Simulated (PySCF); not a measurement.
# BH (SMILES [BH]) at M06-L/def2-TZVPPD

What is the vertical singlet–triplet gap of BH at M06-L/def2-TZVPPD? 

The results are computed with PySCF 2.14.0.

3 further runs of the same task are left out: 1 that didn't finish, 2 set aside as unsound or not needed.

**What is known from experiment.**

The sharpest test is rotational. For ¹¹BH in its ground state, X¹Σ⁺ (v=0), the J=1–0 transition lies at 708309.211 MHz with hyperfine structure removed, uncertain by 9 kHz [5]. It was measured by millimetre-wave spectroscopy with fluorescence detection, in a supersonic beam made by photodissociating diborane in argon [5]. The frequency is close to 2B₀, not B₀ itself.

The same work gives ground-state ¹¹B constants: a quadrupole coupling eq₀Q of −6.43 ± 0.05 MHz and a nuclear spin-rotation constant of 0.410 ± 0.005 MHz [5]. Both test a calculation to about 1%.

Constants for the excited A¹Π (v=0) state come from fitting six components to the optical R(0) line [5] and are much coarser. The ¹¹B quadrupole couplings are eq₀Q = 30 ± 6 MHz and eq₂Q = −27 ± 6 MHz [5], good only for a rough comparison, and the sign and size of eq₂Q depend on the convention used to define it. The nuclear spin–electron orbital constants are 108 ± 11 MHz for ¹¹B and 36 ± 5 MHz for ¹H [5].

Reference works give a bond length of 1.232 Å [4] or 1.233 Å [6], and a harmonic frequency ωₑ of 2366.9 cm⁻¹ [4]. The latter compares directly with a computed harmonic frequency, not with an observed fundamental.

The compiled thermochemistry is looser. The standard enthalpy of formation of the gas is given as 443 ± 8 kJ/mol [1]; an older figure is 449.61 kJ/mol at 298 K [2, 3], with 446.4 kJ/mol at 0 K [3]. The older 298 K figure falls within the uncertainty of the first, so these values cannot separate methods that differ by a few kJ/mol.

The compiled bond enthalpy at 298 K is 79 ± 1 kcal/mol [7], and the atomization energy is 79.1 kcal/mol [8]. Both are old and appear low, since later work gives about 82 kcal/mol.

Zero-point motion, absent from a static calculation, lowers the dissociation energy by roughly 3 kcal/mol and the rotational frequency by roughly 2%.

Sources

[1] a printed reference work, on thermochemical and electrochemical data tables
[2] a printed reference work, on thermochemical data of aluminium and boron compounds
[3] a printed reference work, on gas-phase heats of formation of small molecules
[4] a printed reference work, on ab initio calculations of small molecule properties
[5] "Vibrational branching ratios and hyperfine structure of $^{11}$BH and its suitability for laser cooling" (2014, arXiv:1404.6174)
[6] a printed reference work, on bond force constants and lengths of diatomic molecules
[7] a printed reference work, on ionic radii and diatomic bond strengths tables
[8] a printed reference work, on bond energies and atomization of binary compounds

This is context; the session makes no direct comparison.

## (1) Starting point

The species is BH (2 atoms), meant as a singlet with charge 0. As SMILES, `[BH]`. The bond length is the measured one.

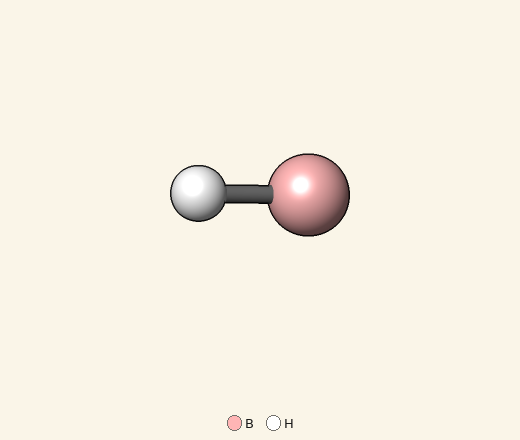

The structure, seen from a chosen angle (boron pink, hydrogen white).

## (2) The energy at M06-L/def2-TZVPPD

File start.xyz:

```xyz
2
BH
B      0.000000     0.000000     0.000000
H      0.000000     0.000000     1.232400
```

File calc.py:

```python
from pyscf import gto, dft

mol = gto.M(
    atom='start.xyz',
    spin=0,
    verbose=3,
    basis='def2-tzvppd',
    max_memory=1860,
    charge=0,
)

mf = dft.RKS(mol, xc='m06-l')
mf.grids.level = 5
mf.conv_tol = 1e-10
mf.kernel()
if not mf.converged:
    mf = mf.newton().run(mf.mo_coeff, mf.mo_occ)

e_tot = mf.e_tot
print('E(%s) = %.9f' % ('M06-L', e_tot))
```

Launch:

```bash
$ OMP_NUM_THREADS=1 python calc.py
```

The program printed:

```text
converged SCF energy = -25.2865976709253
E(M06-L) = -25.286597671
```

Run time: 5.4 s. Hardware: 1 thread of Arm Neoverse N1, shared host; peak memory 0.29 GiB.

## (3) The triplet, same level

File calc.py:

```python
from pyscf import gto, dft

molecule = gto.Mole()
molecule.atom = '''
B      0.000000     0.000000     0.000000
H      0.000000     0.000000     1.232400
'''
molecule.verbose = 3
molecule.spin = 2
molecule.charge = 0
molecule.max_memory = 1860
molecule.basis = 'def2-tzvppd'
molecule.build()

calc0 = dft.UKS(molecule, xc='m06-l')
calc0.conv_tol = 1e-10
calc0.grids.level = 5
calc0.kernel()
if not calc0.converged:
    calc0 = calc0.newton().run(calc0.mo_coeff, calc0.mo_occ)

e_final = calc0.e_tot
print(f'total energy: {e_final:.8f} hartree')
```

Launch:

```bash
$ OMP_NUM_THREADS=1 python calc.py
```

The program printed:

```text
WARN: HOMO -0.112977927691116 >= LUMO -0.222306778274913

WARN: HOMO -0.154903155584575 >= LUMO -0.159522626615409

WARN: HOMO -0.159058628356863 >= LUMO -0.178329644799856

WARN: HOMO -0.159148092028962 >= LUMO -0.169135926222673

WARN: HOMO -0.158850411894331 >= LUMO -0.171629345406021

WARN: HOMO -0.158885365449525 >= LUMO -0.171469372573515

WARN: HOMO -0.158888566922128 >= LUMO -0.171478700192202

WARN: HOMO -0.158890182016307 >= LUMO -0.171466856941523

WARN: HOMO -0.158891367455473 >= LUMO -0.171466710926465

WARN: HOMO -0.158891199860797 >= LUMO -0.17146578394752

converged SCF energy = -25.2509467403849  <S^2> = 2.0035541  2S+1 = 3.0023685
total energy: -25.25094674 hartree
```

Run time: 11 s. Hardware: 1 thread of Arm Neoverse N1, shared host; peak memory 0.3 GiB.

## (4) Results

Level: M06-L/def2-TZVPPD.

```
                                        quantity         value
                           singlet: total energy  -25.28660 Eh
                          singlet: dipole moment        1.49 D
                            singlet: HOMO energy      -5.75 eV
                            singlet: LUMO energy      -2.92 eV
                          singlet: HOMO–LUMO gap       2.83 eV
                           triplet: total energy  -25.25095 Eh
                          triplet: dipole moment        0.22 D
     triplet: HOMO energy (highest over α and β)      -4.32 eV
                                   triplet: ⟨S²⟩         2.004
vertical energy of the triplet above the singlet      0.970 eV
```

**Reading.** At this shape the triplet lies 0.97 eV (93.6 kJ/mol) above the singlet.
